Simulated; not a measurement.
# S2 (sulfur dimer): ULC-wPBE-D3(BJ)/aug-cc-pVTZ (damping of r2scan)

What is the energy change on altering one bond length of S2 (sulfur dimer) at ULC-wPBE-D3(BJ)/aug-cc-pVTZ (damping of r2scan)? 

The calculation is run with an electronic-structure code.

7 further runs of the same task are left out: 1 that didn't finish, 6 set aside as unsound or not needed.

**What is known from experiment.**

Reference works put the equilibrium bond length of gaseous S₂ at 1.889 Å [7] and, rounded, 1.89 Å [8]. The harmonic stretching constant is 725.68 cm⁻¹ for ³²S₂ [7], with 725.6 cm⁻¹ also tabulated [8]; both are harmonic constants, not observed fundamentals. For dissociation into two sulfur atoms, compilations give 102.6 kcal/mol at 298 K [4], a figure that recurs as the S–S bond energy [5], and a D₀ of 4.38 eV [6]. D₀ is counted from the lowest vibrational level to ground-state atoms. A well depth calculated without spin-orbit coupling should therefore exceed it by about 0.09 eV, half from zero-point energy and half from the spin-orbit splitting of the atoms. The compiled enthalpy of formation of the gas is 30.80 ± 0.2 kcal/mol at 0 K [1] and 31.02 kcal/mol at 298.15 K, the latter relative to rhombic sulfur [2]; a third table has 129.03 kJ/mol [3], which falls between them. These enthalpies involve the solid element as well as the molecule, so the dissociation energy is the more direct comparison for a molecular calculation.

The first ionisation energy is compiled as 9.36 eV [9] and 9.4 eV [8], while a photoelectron value of 9.38 eV is quoted from earlier work [10]. The compiled electron affinity is 1.66 eV [11]. Double ionisation was measured by electron-ion coincidence spectroscopy on an effusive vapour from heated HgS, with ion selection used to exclude mercury contamination [10]. Spectra taken at photon energies of 40.81 and 90 eV were very similar and place vertical double ionisation at 27.3 ± 0.8 eV, leading to the ¹Σg⁺ state formed by removing the two outermost πg electrons [10]. By comparison with calculations, the next two dication states were assigned as 1 ³Σu⁺, a weak shoulder with an energy of 28.8 ± 0.8 eV, and 1 ³Δu, a stronger peak near 30.0 ± 0.8 eV [10]. In the charge-separated channel, which yields S⁺ + S⁺, the most prominent feature lies at 30.9 ± 0.8 eV and was identified as 1 ³Πg [10]. The error ranges of neighbouring dication states overlap.

Sources

[1] a printed reference work, on enthalpies of formation of small gas molecules
[2] a printed reference work, on heats and free energies of formation of compounds
[3] a printed reference work, on thermochemical and exergy tables of inorganic chemicals
[4] a printed reference work, on bond dissociation energies of gaseous molecules
[5] a printed reference work, on lone pairs, electronegativity and diatomic bond energies
[6] a printed reference work, on spectroscopic constants of diatomic molecules
[7] a printed reference work, on spectroscopic constants of diatomic molecules
[8] a printed reference work, on atomic polarizabilities and spectroscopic constants of diatomic molecules
[9] a printed reference work, on ionic radii, ionisation potentials and electron affinities
[10] "An experimental and theoretical characterization of the electronic structure of doubly ionised disulfur" (2022, doi:10.1038/s41598-022-16327-8)
[11] a printed reference work, on molecular dipole moments, polarizabilities and electron affinities

This is context; the session makes no direct comparison.

## Step 1: The structure to begin with

S2 has 2 atoms, charge 0, and is taken as a triplet. As SMILES, `S=S`. Geometry: the measured bond length.

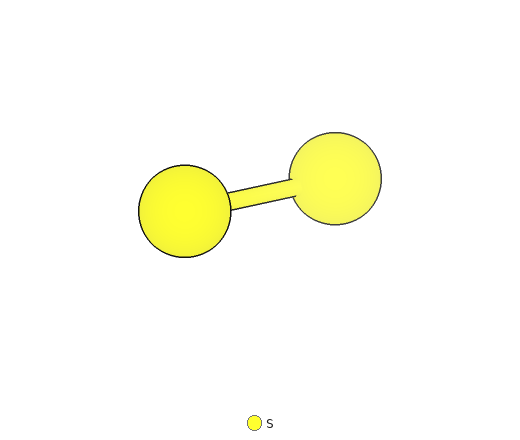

The structure, seen from a chosen angle (sulfur yellow).

## Step 2: Energy and gradient at ULC-wPBE-D3(BJ)/aug-cc-pVTZ (damping of r2scan)

Input file in.yaml:

```yaml
crystal:
  periodic: [false, false, false]
  atoms:
    - symbol: S
      position_ang: [0.000000, 0.000000, 0.000000]
    - symbol: S
      position_ang: [0.000000, 0.000000, 1.889200]
basis:
  gaussian:
    orbitals: aug-cc-pVTZ
magnetization:
  spin_polarized: true
  initial_magnetization: 2
hamiltonian:
  xc: {name: LC-wPBE}
  dispersion: {method: d3bj, functional: r2scan}
output: {forces: true, orbitals: {seedname: orbitals}}
accuracy: high
```

Started as:

```
dft run in.yaml --threads 1 --pin off --max-ram 2610MiB --events-out events.jsonl --progress --plain --runs-dir runs
```

Log:

```text
Warning: the engine holds no damping parameters fitted to this dispersion correction and functional, so the run takes those fitted to r2scan beside the three-body term, which d3bj leaves out (hamiltonian.dispersion, under Limitations)
Warning: RAYON_NUM_THREADS=1 ignored (pool sized by the plan → 1); use --threads N
Functional definition: LC-wPBE
  name "LC-wPBE"
  parameter omega = 0.4/bohr
  exchange = pbe_x_sr(omega) + exact_x_lr(omega)
  correlation = pbe_c
1285 factors; integrals over basis functions are off by at most 3.2e-9 eV
475 factors; integrals over basis functions are off by at most 1.2e-9 eV
mean field evaluation 1: about -21664.4290 eV, gradient 4.9e0 eV
mean field evaluation 2: about -21664.6513 eV, gradient 2.3e0 eV
mean field evaluation 4: about -21664.6959 eV, gradient 1.8e-1 eV
mean field evaluation 8: about -21664.6994 eV, gradient 1.1e-2 eV
mean field evaluation 16: about -21664.6994 eV, gradient 3.6e-6 eV
mean field -21664.69936447 eV, -796.1630167835 hartree, gradient 7.2e-8 eV, S^2 2.021126; 0 other end points of the search recorded, 0 dependent functions left out
the calculation of the forces begins
reference -21664.69936447 eV, -796.1630167835 hartree; 17, 15 occupied and 83, 85 virtual orbitals, 1285 factors
Total energy: -21664.70794075 eV, -796.1633319560 hartree
Atom 0 at     0.000000     0.000000     0.000000 Å, force     0.000000    -0.000000     0.682177 eV/Å
Atom 1 at     0.000000     0.000000     1.889200 Å, force    -0.000000     0.000000    -0.682177 eV/Å
Dipole moment:    -0.000000    -0.000000    -0.000000 e Å
```

Run time: 6.9 s. Hardware: 1 thread of AMD EPYC 7R13 (Zen 3), shared host; peak memory 0.29 GiB.

## Step 3: The distorted shape at the same level

in.yaml, as its differences from that of step 2:

```diff
@@ -4,3 +4,3 @@
     - symbol: S
-      position_ang: [0.000000, 0.000000, 0.000000]
+      position_ang: [0.000000, 0.000000, 0.188900]
     - symbol: S
```

Started as:

```
dft run in.yaml --threads 1 --pin off --max-ram 2610MiB --events-out events.jsonl --progress --plain --runs-dir runs
```

Log:

```text
Warning: the engine holds no damping parameters fitted to this dispersion correction and functional, so the run takes those fitted to r2scan beside the three-body term, which d3bj leaves out (hamiltonian.dispersion, under Limitations)
Warning: RAYON_NUM_THREADS=1 ignored (pool sized by the plan → 1); use --threads N
Functional definition: LC-wPBE
  name "LC-wPBE"
  parameter omega = 0.4/bohr
  exchange = pbe_x_sr(omega) + exact_x_lr(omega)
  correlation = pbe_c
1276 factors; integrals over basis functions are off by at most 3.0e-9 eV
469 factors; integrals over basis functions are off by at most 2.7e-9 eV
mean field evaluation 1: about -21663.6989 eV, gradient 5.2e0 eV
mean field evaluation 2: about -21663.9385 eV, gradient 2.1e0 eV
mean field evaluation 4: about -21663.9765 eV, gradient 2.2e-1 eV
mean field evaluation 8: about -21663.9777 eV, gradient 1.2e-2 eV
mean field evaluation 16: about -21663.9777 eV, gradient 2.1e-6 eV
mean field -21663.97768985 eV, -796.1364957306 hartree, gradient 7.3e-8 eV, S^2 2.018882; 0 other end points of the search recorded, 0 dependent functions left out
the calculation of the forces begins
reference -21663.97768985 eV, -796.1364957306 hartree; 17, 15 occupied and 83, 85 virtual orbitals, 1276 factors
Total energy: -21663.98627628 eV, -796.1368112761 hartree
Atom 0 at     0.000000     0.000000     0.188900 Å, force     0.000000    -0.000000    -9.794864 eV/Å
Atom 1 at     0.000000     0.000000     1.889200 Å, force    -0.000000     0.000000     9.794864 eV/Å
Dipole moment:     0.000000     0.000000     0.000000 e Å
```

It took 6 s on 1 thread of AMD EPYC 7R13 (Zen 3), shared host; peak memory 0.29 GiB.

## Step 4: Outcome

Level: ULC-wPBE-D3(BJ)/aug-cc-pVTZ (damping of r2scan).

```
                                                         quantity          value
                                        first shape: total energy  -796.16333 Eh
                                       first shape: dipole moment         0.00 D
                  first shape: HOMO energy (highest over α and β)       -9.86 eV
                   first shape: LUMO energy (lowest over α and β)       -1.35 eV
                                   first shape: dispersion energy   -0.83 kJ/mol
                                                first shape: ⟨S²⟩          2.021
                            first shape: largest force on an atom     0.682 eV/Å
                                    distorted shape: total energy  -796.13681 Eh
                                   distorted shape: dipole moment         0.00 D
              distorted shape: HOMO energy (highest over α and β)       -9.21 eV
               distorted shape: LUMO energy (lowest over α and β)       -0.63 eV
                               distorted shape: dispersion energy   -0.83 kJ/mol
                                            distorted shape: ⟨S²⟩          2.019
                        distorted shape: largest force on an atom     9.795 eV/Å
energy change with the S1–S2 bond shortened from 1.889 to 1.700 Å       0.722 eV
```

With the S1–S2 bond shortened from 1.889 to 1.700 Å the energy rises by 0.72 eV (69.6 kJ/mol). The first shape isn't relaxed at this level, so the change isn't measured from a minimum. The largest force (first shape) is 0.68 eV/Å: the shape isn't a stationary point for this species at this level.
